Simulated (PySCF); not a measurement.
**SO3 (sulfur trioxide) at 3 levels**

We compute a comparison of 3 runs (B2PLYP/6-311+G**, r2SCAN/6-311+G**, wB97X/6-311+G**) of SO3 (sulfur trioxide). 

Program for the calculation: PySCF 2.14.0.

6 further runs of the same task are left out: 2 that didn't finish, 4 set aside as unsound or not needed.

**Experimental background.**

Sulfur trioxide, SO₃, free molecule

The free SO₃ molecule is planar with D₃h symmetry, its three equivalent S–O bonds having strong multiple-bond character and a length of 1.4198 Å from infrared spectroscopy, a compiled value [8]. Removing one oxygen atom to leave SO₂ takes 342.7 kJ/mol in a reference compilation [7]. A static well depth exceeds the zero-kelvin dissociation energy by roughly 14 kJ/mol, the zero-point energy lost when the bond breaks.

For formation of the gas from the elements, reference works give enthalpies of −94.6 kcal/mol at 298.16 K [1], −94.39 kcal/mol at 298.15 K [2] and −395.4 kJ/mol [3]; these agree to within about 1 kJ/mol. The compiled standard molar entropy of the gas is 256.65 J/(mol K) at 298.15 K [4].

The electrons are firmly held, with a compiled first ionisation energy of 12.82 eV [6]. The oxygen atoms are only weakly basic: the compiled proton affinity is 588.3 kJ/mol [5], well below that of water.

The asymmetric stretch ν₃ is represented by an infrared band at 1396 cm⁻¹, assigned to SO₃ in an SO₂-containing mixed ice irradiated with soft X-rays at 50 K [9]. The same table also lists the band for unirradiated ice at 90 K [9], which makes its assignment to an irradiation product uncertain. It belongs in any case to a molecule in ice, and is a poor reference for the free molecule.

Sources

[1] a printed reference work, on thermodynamic properties and molecular dipole moments tables
[2] a printed reference work, on heats and free energies of formation of compounds
[3] a printed reference work, on standard thermodynamic properties of inorganic and organic substances
[4] a printed reference work, on thermochemical data of inorganic oxides and sulfates
[5] a printed reference work, on gas-phase proton affinities of small molecules
[6] a printed reference work, on ionisation energies of gas-phase atoms and small molecules
[7] a printed reference work, on melting points, boiling points and bond dissociation energies
[8] a printed reference work, on gas-phase molecular structures of inorganic molecules
[9] "The effect of broadband soft X-rays in SO2-containing ices: Implication on the photochemistry of ices towards young stellar objects" (2015, arXiv:1509.00237)

The runs below aren't set against these values.

## (1) Starting point

SO3: 4 atoms, total charge 0, spin state singlet. SMILES: `O=S(=O)=O`. Geometry: relaxed at PBE0-D4/def2-TZVP.

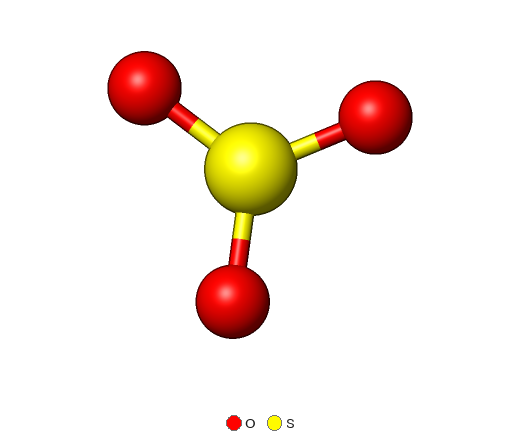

The structure, seen from a chosen angle (oxygen red, sulfur yellow).

## (2) The energy at B2PLYP/6-311+G(d,p) (run 1)

Input file run.py:

```python
from pyscf import gto, dft, mp

mol = gto.M(
    atom=[
    ('O', (-1.121570, -0.684610, 0.536720)),
    ('S', (0.000010, -0.000030, -0.000040)),
    ('O', (1.308940, -0.327680, 0.440460)),
    ('O', (-0.187380, 1.012320, -0.977150)),
],
    basis='6-311+g**',
    max_memory=1860,
    verbose=3,
    charge=0,
)

mf = dft.RKS(mol)
mf.xc = '0.53*HF + 0.47*B88, 0.73*LYP'
mf.grids.level = 5
mf.conv_tol = 1e-10
mf.kernel()
if not mf.converged:
    mf = mf.newton().run(mf.mo_coeff, mf.mo_occ)

pt = mp.MP2(mf, frozen=8).run()
e_final = mf.e_tot + 0.27 * pt.e_corr
print('PT2 part  %.8f' % (0.27 * pt.e_corr))
print('E(%s) = %.9f' % ('B2PLYP', e_final))
```

Run with:

```bash
$ OMP_NUM_THREADS=1 python run.py
```

Output:

```text
converged SCF energy = -623.28217821507
E(RMP2) = -624.225640250543  E_corr = -0.943462035473003
E(SCS-RMP2) = -624.181764271543  E_corr = -0.899586056472837
PT2 part  -0.25473475
E(B2PLYP) = -623.536912965
```

Wall time 14 s (1 thread of Arm Neoverse V1, shared host); peak memory 0.48 GiB.

## (3) The energy at r2SCAN/6-311+G(d,p) (run 2)

Input file start.xyz:

```xyz
4
O3S
O     -1.121570    -0.684610     0.536720
S      0.000010    -0.000030    -0.000040
O      1.308940    -0.327680     0.440460
O     -0.187380     1.012320    -0.977150
```

Input file run.py:

```python
from pyscf import gto, dft

mol = gto.Mole()
mol.atom = 'start.xyz'
mol.basis = '6-311+g**'
mol.max_memory = 1860
mol.verbose = 3
mol.build()

ks = dft.RKS(mol)
ks.xc = 'r2scan'
ks.grids.level = 5
ks.conv_tol = 1e-10
ks.kernel()
if not ks.converged:
    ks = ks.newton().run(ks.mo_coeff, ks.mo_occ)

etot = ks.e_tot
print('Final energy', etot)
```

Run with:

```bash
$ OMP_NUM_THREADS=1 python run.py
```

Output:

```text
converged SCF energy = -623.723372898015
Final energy -623.7233728980148
```

Run time: 25 s. Hardware: 1 thread of Arm Neoverse V1, shared host; peak memory 0.53 GiB.

## (4) A single-point energy at wB97X/6-311+G(d,p) (run 3)

Input file calc.py:

```python
from pyscf import gto, dft

mol = gto.M(
    atom='''
O     -2.119460    -1.293725     1.014254
S      0.000019    -0.000057    -0.000076
O      2.473538    -0.619225     0.832349
O     -0.354097     1.913008    -1.846546
''',
    charge=0,
    verbose=3,
    max_memory=1860,
    spin=0,
    basis='6-311+g**',
    unit='bohr',
)

mf = dft.RKS(mol)
mf.xc = 'wb97x'
mf.grids.level = 5
mf.conv_tol = 1e-10
mf.kernel()
if not mf.converged:
    mf = mf.newton().run(mf.mo_coeff, mf.mo_occ)

etot = mf.e_tot
print(f'total energy: {etot:.8f} hartree')
```

Run with:

```bash
$ OMP_NUM_THREADS=1 python calc.py
```

Output:

```text
converged SCF energy = -623.776621399713
total energy: -623.77662140 hartree
```

It took 21 s on 1 thread of Arm Neoverse V1, shared host; peak memory 0.48 GiB.

## (5) All runs side by side

| run | level | frozen core orbitals | energy (Eh) | dipole moment (D) | HOMO energy (eV) | LUMO energy (eV) | wall time |
| --- | --- | --- | --- | --- | --- | --- | --- |
| 1 | B2PLYP/6-311+G** | 8 | -623.536913 | 0.00 | -11.84 | -1.39 | 14 s |
| 2 | r2SCAN/6-311+G** | – | -623.723373 | 0.00 | -8.73 | -3.54 | 25 s |
| 3 | wB97X/6-311+G** | – | -623.776621 | 0.00 | -12.57 | -0.49 | 21 s |

## (6) What came out

| quantity | value |
| --- | --- |
| run 3: total energy | -623.77662 Eh |
| run 3: dipole moment | 0.00 D |
| run 3: HOMO energy | -12.57 eV |
| run 3: LUMO energy | -0.49 eV |
| run 3: HOMO–LUMO gap | 12.08 eV |

**Reading.** The HOMO–LUMO gap runs from 5.19 eV (r2SCAN/6-311+G**) to 12.08 eV (wB97X/6-311+G**). Totals of different functionals can't be ranked against each other. All runs together took 60 s, the longest 25 s.
